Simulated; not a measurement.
# FeAs2: the cell at several levels of theory

Aim: relax the known phase of FeAs2 (Pnnm) with 6 atoms a cell with PBE, r2SCAN and PBEsol and see how far the functionals disagree on the cell.

Code: an electronic-structure code. PAW datasets, plane waves, zero pressure. Calculated at 0 K for a non-magnetic cell.

**Measured values to compare with.**

Crystallographic data compiled in a reference work give an orthorhombic cell with a = 0.5300 nm, b = 0.5981 nm and c = 0.2882 nm [4], which fits the standard setting of Pnnm. Compiled room-temperature distances are 2.492 Å for the As–As dimer and 2.362 and 2.387 Å for Fe–As [3]; another compilation gives a mean Fe–As distance of 2.36 Å [2]. The shorter Fe–As length is assigned to four bonds and the longer to two [3], but the reverse is usual for löllingite, so these multiplicities are doubtful. Thermal expansion and zero-point motion should make the room-temperature distances longer than those of a static lattice, by roughly a few thousandths of an ångström.

⁵⁷Fe Mössbauer spectroscopy at room temperature gives octahedral iron a quadrupole splitting of 1.65 ± 0.01 mm/s and a centre shift of 0.30 ± 0.01 mm/s (presumably relative to α-Fe), both compiled values [1]. Natural löllingite can contain cobalt, nickel and sulphur, so compiled data under the mineral name are not a fine test of a calculation for pure FeAs₂.

Electrical resistivity of single crystals grown by chemical vapour transport is thermally activated above 200 K, with a gap of about 200 meV [5]. Between 50 and 180 K the behaviour is metallic, which the source tentatively ascribes to impurity states in the gap [5]. A reference work lists an energy gap of 0.25 eV [6].

Thermopower measurements on crystals grown in the same way show a peak of 7 mV/K in magnitude below 20 K, about 40% of that in FeSb₂ [5].

For the heat capacity, an old compiled value of 17.8 cal/(K mol) covers 283–373 K [7]. It lies close to the classical limit for three atoms per formula unit.

Sources

[1] a printed reference work, on Moessbauer parameters of iron-bearing minerals
[2] a printed reference work, on octahedral covalent radii and interatomic distances in crystals
[3] a printed reference work, on structure and properties of transition-metal dipnictides
[4] a printed reference work, on crystallographic parameters of transition metal compound semiconductors
[5] "Highly Dispersive Electron Relaxation and Colossal Thermoelectricity in the Correlated Semiconductor FeSb$_2$" (2013, arXiv:1309.3048)
[6] a printed reference work, on heats of atomization and semiconductor energy gaps
[7] a printed reference work, on heat capacities of elements and inorganic compounds

Compared below:

A printed reference work, data compilation reports, for a bulk crystal of FeAs2: lattice constant c 2.882 Å.

The runs below are set against these values where they give the same quantity.

## (1) The cell

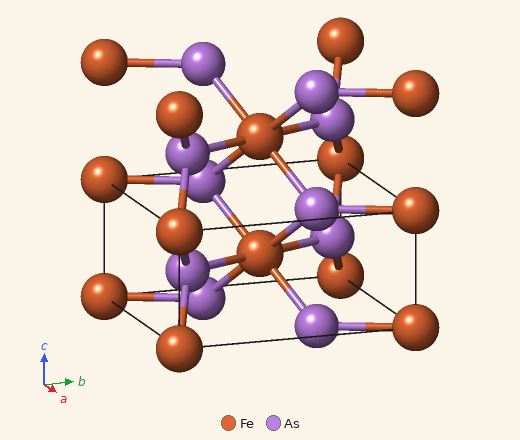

View slightly off an axis; iron orange, arsenic purple. 1×1×2 cells are drawn.

Coordinates:

```
Fe As
1.0
     5.30120    0.00000    0.00000
     0.00000    5.98580    0.00000
     0.00000    0.00000    2.88220
Fe As
2 4
Direct
  0.00000 0.00000 0.00000
  0.50000 0.50000 0.50000
  0.17630 0.36240 0.00000
  0.82370 0.63760 0.00000
  0.67630 0.13760 0.50000
  0.32370 0.86240 0.50000
```

## (2) PBE: cell and atoms

Contents of input.yaml:

```yaml
crystal:
  lattice:
    - [5.3012, 0.0, 0.0]
    - [0.0, 5.9858, 0.0]
    - [0.0, 0.0, 2.8822]
  atoms:
    - { symbol: Fe, position: [0.0, 0.0, 0.0] }
    - { symbol: Fe, position: [0.5, 0.5, 0.5] }
    - { symbol: As, position: [0.1763, 0.3624, 0.0] }
    - { symbol: As, position: [0.8237, 0.6376, 0.0] }
    - { symbol: As, position: [0.6763, 0.1376, 0.5] }
    - { symbol: As, position: [0.3237, 0.8624, 0.5] }
kpoints:
  mp_grid: { grid: [4, 4, 8] }
hamiltonian:
  xc: pbe
scf:
  occupations: { method: fermi_dirac, width: 0.02 }
relax:
  f_tol: 0.005
  cell: {}
```

The run is started by

```console
dft run input.yaml --threads 4 --pin off --max-ram 9216MiB --backend cpu --events-out ev --progress --plain --runs-dir out
```

Output, cut to the lines that bear on the results:

```text
Warning: RAYON_NUM_THREADS=4 ignored (pool sized by the plan → 4); use --threads N
[...]
Pseudopotentials: kind: paw
Pseudopotential: Fe, paw, valence charge 16, recommended cutoff 420 eV (normal), Fe.paw
Pseudopotential: As, paw, valence charge 15, recommended cutoff 420 eV (normal), As.paw
Functional definition: PBE
[...]
Crystal: 6 atoms, lattice volume = 91.458 Å³
Basis set: ecut = 420 eV, 1781 PW (Γ), exchange–correlation on 72×90×40 points (8 copies of the dense FFT grid, shifted against one another)
Bands: 56, of which v1, the nominal top of the filled ones, is band 46 counted from 1 (45 counted from 0)
Symmetry: 8 space group operations
Space group: Pnnm (ITA 58), of the structure as read, at distance tolerance 4.5e-5 Å
[...]
  P = ⅓ Tr σ = 0.0012 GPa (0.012 kbar)
--- Relaxed structure (4 steps of the walk, 4 accepted, 1 SCFs on fresh bases) ---
  F+E_penalty+E_count = -28387.10056330 eV   max|allowed force component| = 1.405e-3 eV/Å   (the final SCF, on the basis selected at the relaxed cell)
  cell:  # Å, volume = 91.6719 Å³
    - [5.304038800779027, 0.0, 0.0]
    - [0.0, 5.9892547901266235, 0.0]
    - [0.0, 0.0, 2.8857381215520053]
  atoms:
    - { symbol: Fe, position: [-1.6361611295336972e-19, -3.018817235472583e-21, 0.0] }
    - { symbol: Fe, position: [0.49999999999999994, 0.5, 0.5] }
    - { symbol: As, position: [0.1789884144914478, 0.3610188730157096, 0.0] }
    - { symbol: As, position: [0.8210115855085522, 0.6389811269842903, 0.0] }
    - { symbol: As, position: [0.6789884144914478, 0.13898112698429038, 0.5] }
    - { symbol: As, position: [0.32101158550855213, 0.8610188730157099, 0.5] }
```

Wall time 28 s (4 threads of Arm Neoverse N1, shared host); peak memory 0.56 GiB.

Step by step:

| step | energy change (meV/atom) | largest force (eV/Å) | pressure (GPa) | volume (Å³/atom) |
| --- | --- | --- | --- | --- |
| 1 | 0.0 | 0.2214 | 0.27 | 15.243 |
| 2 | -1.3 | 0.0259 | -0.22 | 15.306 |
| 3 | -1.4 | 0.0045 | 0.02 | 15.275 |
| 4 | -1.4 | 0.0014 | 0.00 | 15.279 |
| 5 | -1.4 | 0.0014 | 0.00 | 15.279 |

The table lists every geometry solved, with passes on a fresh basis, whose energies don't compare exactly with the rows above.

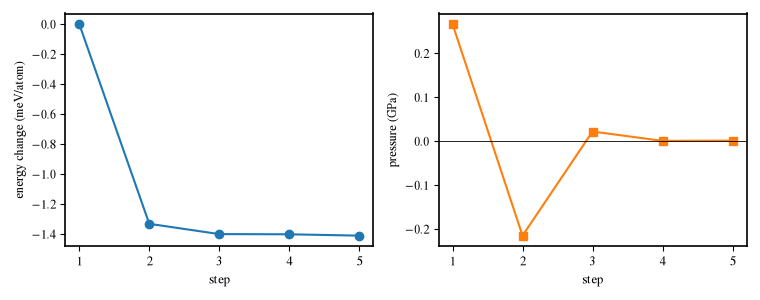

How energy and pressure fell into place.

|  | before | after | change |
| --- | --- | --- | --- |
| a (Å) | 5.301 | 5.304 | +0.05 % |
| b (Å) | 5.986 | 5.989 | +0.06 % |
| c (Å) | 2.882 | 2.886 | +0.12 % |
| volume (Å³/atom) | 15.243 | 15.279 | +0.23 % |
| shortest distance (Å) | 2.362 | 2.361 | -0.02 % |
| space group | Pnnm | Pnnm | same |

(Continued in part 2 of 3.)
